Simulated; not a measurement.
# TiB2: relaxing cell and atoms and phonons, part 2 of 2

The task, for TiB2: 2 runs in a chain (relaxing cell and atoms and phonons).

DFT LDA, scalar-relativistic, plane waves, PAW. Earlier steps stand in the parts before.

### 3 Phonons

It takes the final geometry of step 2.

Input file input.yaml:

```yaml
crystal:
  lattice:
    - [2.993672878, 0.0, 0.0]
    - [-1.496836439, 2.5925967629, 0.0]
    - [0.0, 0.0, 3.1597696792]
  atoms:
    - { symbol: Ti, position: [0.0, 0.0, 0.0] }
    - { symbol: B, position: [0.3333333333, 0.6666666667, 0.5] }
    - { symbol: B, position: [0.6666666667, 0.3333333333, 0.5] }
scf:
  occupations: { method: gaussian, width: 0.1 }
output:
  eigenvalues: true
hamiltonian:
  xc: lda
phonons:
  method: dfpt
  eigenvectors: true
  rigid_motions: translations
kpoints:
  mp_grid: { grid: [16, 16, 14] }
```

Command:

```console
> dft run input.yaml --threads 8 --pin off --max-ram 10240MiB --backend cpu --events-out ev --progress --plain --runs-dir out
```

The program printed:

```text
Warning: RAYON_NUM_THREADS=8 ignored (pool sized by the plan → 8); use --threads N
zone centre: on kpoints.mp_grid the ground state, and the responses unless they are solved on pairs of k-points, stand on 584 of the mesh's 3584 k-points, reduced under 4 symmetry operations, with k and −k counted as one. Each operation leaves every solved displacement unchanged or reverses it
Engine: dft, aarch64-unknown-linux-gnu
Pseudopotentials: kind: paw
Pseudopotential: Ti, paw, valence charge 12, recommended cutoff 420 eV (normal), Ti.paw
Pseudopotential: B, paw, valence charge 3, recommended cutoff 420 eV (normal), B.paw
Functional definition: SPW92
  exchange = slater_x
  correlation = pw_c
Crystal: 3 atoms, lattice volume = 24.524 Å³
Basis set: ecut = 420 eV, 467 PW (Γ), exchange–correlation on 48×48×48 points (8 copies of the dense FFT grid, shifted against one another)
Bands: 13, of which v1, the nominal top of the filled ones, is band 9 counted from 1 (8 counted from 0)
Symmetry: 24 space group operations
k-points: 584 of 3584 (irreducible under 4 space group operations, time reversal used)
Non-local potential: Ti, projectors of the file, l = 0: 3, l = 1: 2, l = 2: 3, l = 3: 1
Non-local potential: B, projectors of the file, l = 0: 2, l = 1: 2, l = 2: 1
PAW form: soft (Blöchl's): semilocal exchange-correlation on the pseudo side does not see the compensation charge
PAW frozen core: Ti, regenerated for the run's functional, and the local potential with it (the file was generated under x = pbe(κ = 0.804, μ = 0.2195149727645171), c = pbe(β = 0.06672455060314922))
PAW frozen core: B, regenerated for the run's functional, and the local potential with it (the file was generated under x = pbe(κ = 0.804, μ = 0.2195149727645171), c = pbe(β = 0.06672455060314922))
PAW one-centre angular grid: Ti, 590 points (default); XC on 64 Gauss nodes
PAW one-centre angular grid: B, 110 points (default); XC on 64 Gauss nodes
Initial density: superposition of atomic densities (neutral atoms: chi_scale 0, normalization atom), corrected by the library's trained network
Initial wavefunctions: pseudopotential atomic-orbital guess
Functional: x = slater, c = lda
SCF iter   1: F=—  HF=-2753.307163 eV  |F-HF|=—  |Δ(HF+E_count)|=         —  Δρ=6.11e-3  dr2=4.88e-3  ethr=1.77e-3  ⟨swp⟩=4.4  Hψ=37117  notcnv=0
preconditioner: auto → none  [metal: Δε(μ)=0.050 eV  Ē_g=8.320 eV  σ=0.100 eV  W_gap=0.28  n_scr=8 (ndim 8)  ℏωp=23.7 eV  f_vac=0.000  D(μ)=0.22/eV (n_scr^D=0)  sad-step TF]
SCF iter   2: F=—  HF=-2753.305889 eV  |F-HF|=—  |Δ(HF+E_count)|=   1.27e-3  Δρ=3.27e-3  dr2=1.98e-3  ethr=2.71e-5  ⟨swp⟩=1.6  Hψ=13773  notcnv=0
SCF iter   3: F=—  HF=-2753.305366 eV  |F-HF|=—  |Δ(HF+E_count)|=   5.23e-4  Δρ=4.56e-4  dr2=3.84e-5  ethr=1.10e-5  ⟨swp⟩=2.4  Hψ=11597  notcnv=0
SCF iter   4: F=—  HF=-2753.305360 eV  |F-HF|=—  |Δ(HF+E_count)|=   6.17e-6  Δρ=4.91e-5  dr2=4.48e-7  ethr=2.14e-7  ⟨swp⟩=2.0  Hψ=8369  notcnv=0
SCF iter   5: F=—  HF=-2753.305358 eV  |F-HF|=—  |Δ(HF+E_count)|=   1.62e-6  Δρ=8.86e-6  dr2=1.37e-8  ethr=2.49e-9  ⟨swp⟩=2.1  Hψ=12852  notcnv=0
SCF iter   6: F=—  HF=-2753.305358 eV  |F-HF|=—  |Δ(HF+E_count)|=  8.14e-10  Δρ=1.18e-6  dr2=1.85e-10  ethr=7.60e-11  ⟨swp⟩=3.0  Hψ=12539  notcnv=0
SCF iter   7: F=-2753.305358 eV  HF=-2753.305358 eV  |F-HF|=4.55e-13  |Δ(HF+E_count)|=  2.36e-11  Δρ=7.64e-8  dr2=4.04e-13  ethr=1.00e-12  ⟨swp⟩=5.5  Hψ=30592  notcnv=0
SCF 1 converged in 7 iterations: F = -2753.305358 eV  dr2 = 4.04e-13
DFPT response loops at Γ: preconditioner auto → Kerker (q_TF=auto, 2.591 Å⁻¹) (partly filled bands, converged f_vac=0.000); β = 1.00, the filter's whole step (`scf.mixing.beta` (0.50) is not read by the response loops under this deck's `scf.mixing.preconditioner`; to damp them name `kerker` or `kerker_dos`, under which they read `scf.mixing.beta`, and type it under 1.00, their step now; both keys bind the ground state too); Broyden in place of MSR1
SCF converged after 7 iterations
Free energy (F): -2753.305358 eV
Harris-Foulkes:  -2753.305358 eV  (|F-HF|=4.55e-13)
Internal energy: -2753.304223 eV  (E = F + TS)
E sigma→0 (E₀):  -2753.304791 eV
Entropy (-TS):   -0.001135 eV (-0.378 meV/atom)
Fermi energy:    15.626086 eV
--- Per-component energies (eV) ---
  E_band       = -82.431284
  E_kinetic    = 379.835410
  E_local      = -767.028699  (includes V_loc(G=0)·N_el)
  E_nonlocal   = 34.163637
  E_hartree    = 326.281601
  E_xc         = -165.258672
  E_vxc        = -203.809684  (∫ρ·V_xc dr)
  E_paw        = -1144.389221  (= ΣΔE_a)
  E_vpaw       = -178.155256  (= ΣTr[D̂ρ^β])
  E_aug_tail   = 0.000094  (compensation charges beyond the density's cutoff)
  E_ewald      = -1417.325991
  E_core_change = 0.417619  (= ΣΔE_core)
  E_smearing   = -0.001135  (= −TS)
  E_closure    = 0.000000  (closes the sum)
  Σ components = -2753.305358   (vs F -2753.305358, Δ=0.00e0)
--- Band table (eV; the first three rows and the last of 584) ---
  k-point 0: bands = ["-40.6086", "-17.2836", "-16.9431", "-16.9431", "2.0662", "12.8517", "12.8517", "13.4058", "13.4419", "17.6268", "17.6268", "19.5221", "19.5221"]
  k-point 1: bands = ["-40.6076", "-17.2967", "-16.9421", "-16.9421", "2.1404", "12.5098", "12.9088", "12.9088", "14.2692", "17.4271", "17.4271", "19.3932", "19.3932"]
  k-point 2: bands = ["-40.6047", "-17.3334", "-16.9391", "-16.9391", "2.3575", "11.5468", "13.0781", "13.0781", "15.0445", "16.9692", "16.9692", "19.0274", "19.0274"]
  k-point 583: bands = ["-40.5213", "-17.4285", "-17.2928", "-17.1149", "5.8157", "8.4324", "10.2603", "11.5295", "12.7888", "18.2224", "18.9730", "19.6790", "20.5028"]
--- Phonons (Γ-DFPT): 4 representative perturbations + reference, on 584 of 3584 k-points (Σ response iterations 12) ---
  k mesh reduced under 4 symmetry operations, with k and −k counted as one. Each operation leaves every solved displacement unchanged or reverses it
  ASR residual: 2.261e-5 → 0.000e0 eV/Å²; symmetrization residual: 4.502e-7 eV/Å²
  ASR residual per site (eV/Å²): 1.02e-5 2.26e-5 2.26e-5
  Γ frequencies (cm⁻¹): 0.00 0.00 0.00 536.24 536.24 539.07 579.25 921.40 921.40
  non-analytic LO–TO correction: not included (Born effective charges unavailable; polar crystals: no LO–TO splitting at Γ)
```

Wall time 23 s (8 threads of Arm Neoverse N1, shared host); peak memory 0.93 GiB.

Optical levels at the zone centre, without the three acoustic modes (i: imaginary):

| cm⁻¹ | THz | modes |
| --- | --- | --- |
| 536 | 16.08 | 2 |
| 539 | 16.16 | 1 |
| 579 | 17.37 | 1 |
| 921 | 27.62 | 2 |

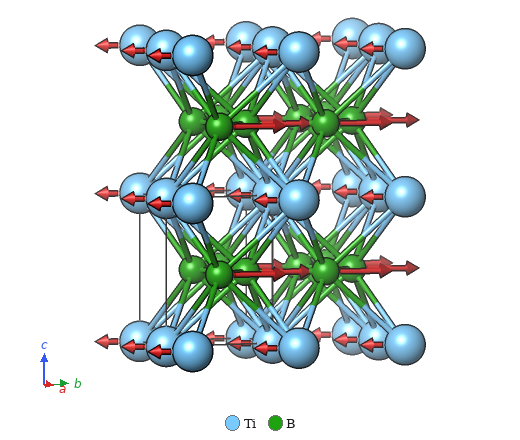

Displacements in the lowest optical mode (536 cm⁻¹), as red arrows in proportion to each atom's move. It is one member of a degenerate level, so its direction within the level is arbitrary.

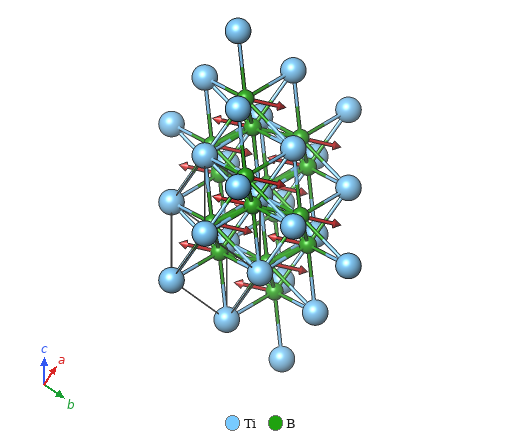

Displacements in the highest mode (921 cm⁻¹), as red arrows in proportion to each atom's move. It is one member of a degenerate level, so its direction within the level is arbitrary.

### 4 The runs side by side

This closing draws on all 2 parts.

```
step  volume (Å³/atom)  pressure (GPa)  energy (eV)  gap on the mesh (eV)  time
   2              8.17             0.0    -2753.305                  0.00  11 s
```

```
            quantity                                                                       value
relaxed cell, step 2  a = 2.994 Å, b = 2.994 Å, c = 3.160 Å, α = 90.00°, β = 90.00°, γ = 120.00°
  optical modes at Γ                                                             536 to 921 cm⁻¹
```

In words: No zone-centre mode is imaginary. That tests stability at Γ alone. Against the measured lattice constant a of TiB2, 3.028 Å (a printed reference work, monograph), the calculated 2.994 Å is off by -1.1 %. Measured lattice constant c of TiB2: 3.228 Å (a printed reference work, monograph). This calculation gives 3.160 Å (-2.1 %). That is the cell relaxed with LDA, without thermal expansion or zero-point motion.
